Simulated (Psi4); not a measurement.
# Br2 (bromine): M06-L/def2-TZVPPD (sweep point 5)

Aim: the energy change on altering one bond length of Br2 (bromine) at M06-L/def2-TZVPPD (sweep point 5), from 2 runs. 

The results are computed with Psi4 1.11.

**What is known from experiment.**

Measured properties of the free Br₂ molecule

All values concern gaseous Br₂, and all except those from [15] are compiled in reference works. The equilibrium bond length of the ground state, from molecular spectroscopy, is 228.10 pm [2]. The rotational constants are Bₑ = 0.082107 cm⁻¹ and B₀ = 0.081948 cm⁻¹ [6]. For ⁷⁹Br₂ the harmonic wavenumber ωₑ is 325.321 cm⁻¹ from molecular spectroscopy [2] and 325.26 ± 0.1 cm⁻¹ from resonance Raman scattering of the gas [7]. Another compiled harmonic value is 323.2 cm⁻¹ [8]. The isotopologue matters at this level, since ωₑ of ⁷⁹Br⁸¹Br lies about 2 cm⁻¹ below that of ⁷⁹Br₂.

The spectroscopic dissociation energy D₀ is 1.9707 eV [2]. Spin-orbit coupling stabilises the separated atoms more than the molecule and lowers this energy by roughly 0.3 eV, which is decisive for a calculation that omits it; zero-point motion takes off a further 0.02 eV. At 298 K the bond dissociation energy is given as 46.1 kcal/mol [1] and 193 kJ/mol [3], which agree after conversion.

The formation enthalpy of the gas is 30.91 kJ/mol at 298 K, relative to liquid bromine [4], and 10.922 ± 0.03 kcal/mol at 0 K [5], where the stable element is solid. Both therefore include the cohesion of a condensed phase.

The first ionisation potential is 10.52 eV [12], and the average dipole polarizability is 7.02 × 10⁻²⁴ cm³ [11].

Two Rydberg states were reached from the ground state by (2+1) REMPI in a supersonic jet in helium, at a rotational temperature of about 25 K. The v = 1 level of [²Π₁/₂]c 5d; 0g⁺ was excited at a two-photon energy of about 81405 cm⁻¹ [15]. For the v = 2 level of [²Π₃/₂]c 6d; 0g⁺ the one-photon energy was 40666.5 cm⁻¹ [15], and the transition takes two such photons. These are energies of single vibronic levels, not vertical excitation energies.

Two other bond lengths are 2.284 Å [10] and an average length of 2.286 Å [9]; the equilibrium length above is the one to compare with a calculated energy minimum.

The electron affinity is less certain. It is given as 2.6 eV [14] and 2.53 eV [13], the latter an older value that later measurements place slightly lower.

An absorption maximum of 483 nm is given for ⁷⁹Br₂ [7]. It belongs to the ³Π(0u⁺) component and is not the maximum of the visible band as a whole, which lies near 415 nm.

Sources

[1] a printed reference work, on bond dissociation energies of gaseous molecules
[2] a printed reference work, on vibration-rotation spectra and constants of diatomic molecules
[3] a printed reference work, on chemical bond energies of small molecules
[4] a printed reference work, on standard thermodynamic data and third law
[5] a printed reference work, on enthalpies of formation of small gas molecules
[6] a printed reference work, on rotational constants and moments of inertia of molecules
[7] a printed reference work, on resonance Raman spectroscopy of diatomic species
[8] a printed reference work, on vibrational spectra and constants of diatomic molecules
[9] a printed reference work, on bond lengths and bond energies of small molecules
[10] a printed reference work, on preparation and properties of halogen fluorides
[11] a printed reference work, on average electric dipole polarizabilities of molecules
[12] a printed reference work, on ionic radii, ionisation potentials and electron affinities
[13] a printed reference work, on electron affinities and ionization energies of molecules
[14] a printed reference work, on molecular dipole moments, polarizabilities and electron affinities
[15] "Predissociation Dynamics of Br2 in the [2Π1/2]c5d; 0g+ and [2Π3/2]c6d; 0g+ Rydberg States by Velocity Map Imaging Study" (2022, doi:10.1021/acsomega.2c02921)

The runs below aren't set against these values.

**1. Starting point**

The species is Br2 (2 atoms), meant as a singlet with charge 0. SMILES: `BrBr`. The shape is that of a GFN2-xTB optimisation.

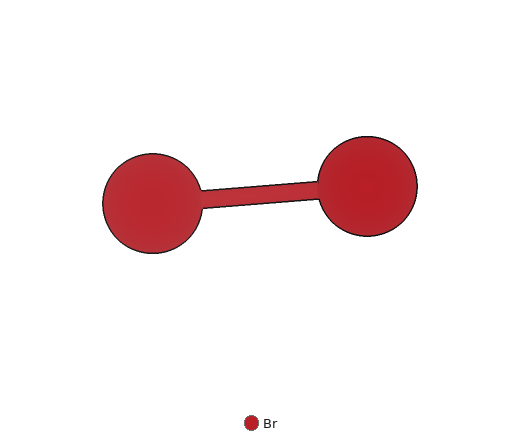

The structure, seen from a chosen angle (bromine red).

**2. The energy at M06-L/def2-TZVPPD (sweep point 5)**

br2.inp

```
memory 1600 mb

molecule {
  0 1
  Br     1.83893029    -0.61499247     0.94219855
  Br    -1.83893029     0.61499247    -0.94219855
  units au
  symmetry c1
}

set {
  puream               true
  scf_type             pk
  dft_radial_points    99
  dft_spherical_points 590
}

energy('m06-l/def2-TZVPPD')
```

Command:

```sh
$ psi4 br2.inp br2.out -n 1
```

br2.out:

```text
[...]
  Running in c1 symmetry.
[...]
  Nuclear repulsion =  284.112838548363641
[...]
  Multiplicity = 1
[...]
  Nalpha       = 35
  Nbeta        = 35
[...]
    Number of basis functions: 114
[...]
   @RKS iter   1: -5147.50111590133201   -2.35940e+00   1.91276e-02 DIIS/ADIIS
[...]
   @RKS iter   7: -5148.11790026967628   -5.60376e-08   2.31481e-07 DIIS
[...]
    Orbital Energies [Eh]
    ---------------------
    Doubly Occupied:
       1A   -482.153614     2A   -482.153610     3A    -62.410035
       4A    -62.410029     5A    -56.118283     6A    -56.118259
       7A    -56.112214     8A    -56.112214     9A    -56.112205
      10A    -56.112205    11A     -8.732467    12A     -8.732466
      13A     -6.511282    14A     -6.511182    15A     -6.491036
      16A     -6.491036    17A     -6.491030    18A     -6.491030
      19A     -2.581125    20A     -2.579024    21A     -2.575835
      22A     -2.575835    23A     -2.575245    24A     -2.575245
      25A     -2.560682    26A     -2.560680    27A     -2.560630
      28A     -2.560629    29A     -0.809972    30A     -0.689782
      31A     -0.401688    32A     -0.334269    33A     -0.334269
      34A     -0.256089    35A     -0.256089
[...]
  @RKS Final Energy: -5148.11790026967628
   => Energetics <=
    Nuclear Repulsion Energy =            284.1128385483636407
    One-Electron Energy =               -7731.3003370691494638
    Two-Electron Energy =                2481.6221127575172432
    DFT Exchange-Correlation Energy =    -182.5525145064071637
    Empirical Dispersion Energy =           0.0000000000000000
    VV10 Nonlocal Energy =                  0.0000000000000000
    Total Energy =                      -5148.1179002696762836
[...]
 Multipole Moments:
 ------------------------------------------------------------------------------------
     Multipole            Electronic (a.u.)      Nuclear  (a.u.)        Total (a.u.)
 ------------------------------------------------------------------------------------
 L = 1.  Multiply by 2.5417464519 to convert [e a0] to [Debye]
 Dipole X            :          0.0000000            0.0000000            0.0000000
 Dipole Y            :         -0.0000000            0.0000000           -0.0000000
 Dipole Z            :         -0.0000000            0.0000000           -0.0000000
 Magnitude           :                                                    0.0000000
[...]
```

It took 11 s on 1 thread of Intel Xeon Platinum 8488C (Sapphire Rapids), shared host; peak memory 0.67 GiB.

**3. The distorted shape, same level**

job.in

```
memory 1600 MB

molecule mol {
  0 1
  Br     3.67793427    -1.23000951     1.88443489
  Br    -1.83893029     0.61499247    -0.94219855
  units au
  symmetry c1
}

set basis def2-TZVPPD
set puream true
set scf_type pk
set dft_radial_points 99
set dft_spherical_points 590

e_tot = energy("m06-l")
print_variables()
```

Command:

```sh
$ psi4 -n 1 job.in job.out
```

job.out:

```text
[...]
  Running in c1 symmetry.
[...]
  Nuclear repulsion =  189.406029243198986
[...]
  Multiplicity = 1
[...]
  Nalpha       = 35
  Nbeta        = 35
[...]
    Number of basis functions: 114
[...]
   @RKS iter   1: -5147.41147879018354   -2.54837e+00   1.91133e-02 DIIS/ADIIS
[...]
   @RKS iter   7: -5148.03652884816984   -4.97921e-07   7.39881e-07 DIIS
[...]
    Orbital Energies [Eh]
    ---------------------
    Doubly Occupied:
       1A   -482.165582     2A   -482.165580     3A    -62.421489
       4A    -62.421485     5A    -56.130370     6A    -56.130364
       7A    -56.123516     8A    -56.123516     9A    -56.123515
      10A    -56.123515    11A     -8.741978    12A     -8.741971
      13A     -6.522473    14A     -6.522473    15A     -6.499794
      16A     -6.499794    17A     -6.499794    18A     -6.499794
      19A     -2.590960    20A     -2.590948    21A     -2.585769
      22A     -2.585769    23A     -2.585768    24A     -2.585768
      25A     -2.569078    26A     -2.569077    27A     -2.569076
      28A     -2.569076    29A     -0.743354    30A     -0.734198
      31A     -0.331221    32A     -0.299331    33A     -0.299331
      34A     -0.289601    35A     -0.289601
[...]
  @RKS Final Energy: -5148.03652884816984
   => Energetics <=
    Nuclear Repulsion Energy =            189.4060292431989865
    One-Electron Energy =               -7541.4140096593873750
    Two-Electron Energy =                2386.3842682741487806
    DFT Exchange-Correlation Energy =    -182.4128167061302861
    Empirical Dispersion Energy =           0.0000000000000000
    VV10 Nonlocal Energy =                  0.0000000000000000
    Total Energy =                      -5148.0365288481698371
[...]
 Multipole Moments:
 ------------------------------------------------------------------------------------
     Multipole            Electronic (a.u.)      Nuclear  (a.u.)        Total (a.u.)
 ------------------------------------------------------------------------------------
 L = 1.  Multiply by 2.5417464519 to convert [e a0] to [Debye]
 Dipole X            :         -0.0000007            0.0000000           -0.0000007
 Dipole Y            :         -0.0000000            0.0000000           -0.0000000
 Dipole Z            :          0.0000000            0.0000000            0.0000000
 Magnitude           :                                                    0.0000007
[...]
```

Run time: 10 s. Hardware: 1 thread of Intel Xeon Platinum 8488C (Sapphire Rapids), shared host; peak memory 0.68 GiB.

**4. Results**

Level: M06-L/def2-TZVPPD (sweep point 5).

| quantity | value |
| --- | --- |
| first shape: total energy | -5148.11790 Eh |
| first shape: dipole moment | 0.00 D |
| first shape: HOMO energy | -6.97 eV |
| first shape: LUMO energy | -3.89 eV |
| first shape: HOMO–LUMO gap | 3.08 eV |
| distorted shape: total energy | -5148.03653 Eh |
| distorted shape: dipole moment | 0.00 D |
| distorted shape: HOMO energy | -7.88 eV |
| distorted shape: LUMO energy | -7.58 eV |
| distorted shape: HOMO–LUMO gap | 0.30 eV |
| energy change with the Br1–Br2 bond stretched from 2.282 to 3.422 Å | 2.214 eV |

What this shows: With the Br1–Br2 bond stretched from 2.282 to 3.422 Å the energy rises by 2.21 eV (51 kcal/mol). The first shape isn't relaxed at this level, so the change isn't measured from a minimum. A restricted reference can't describe the breaking bond well at this length.
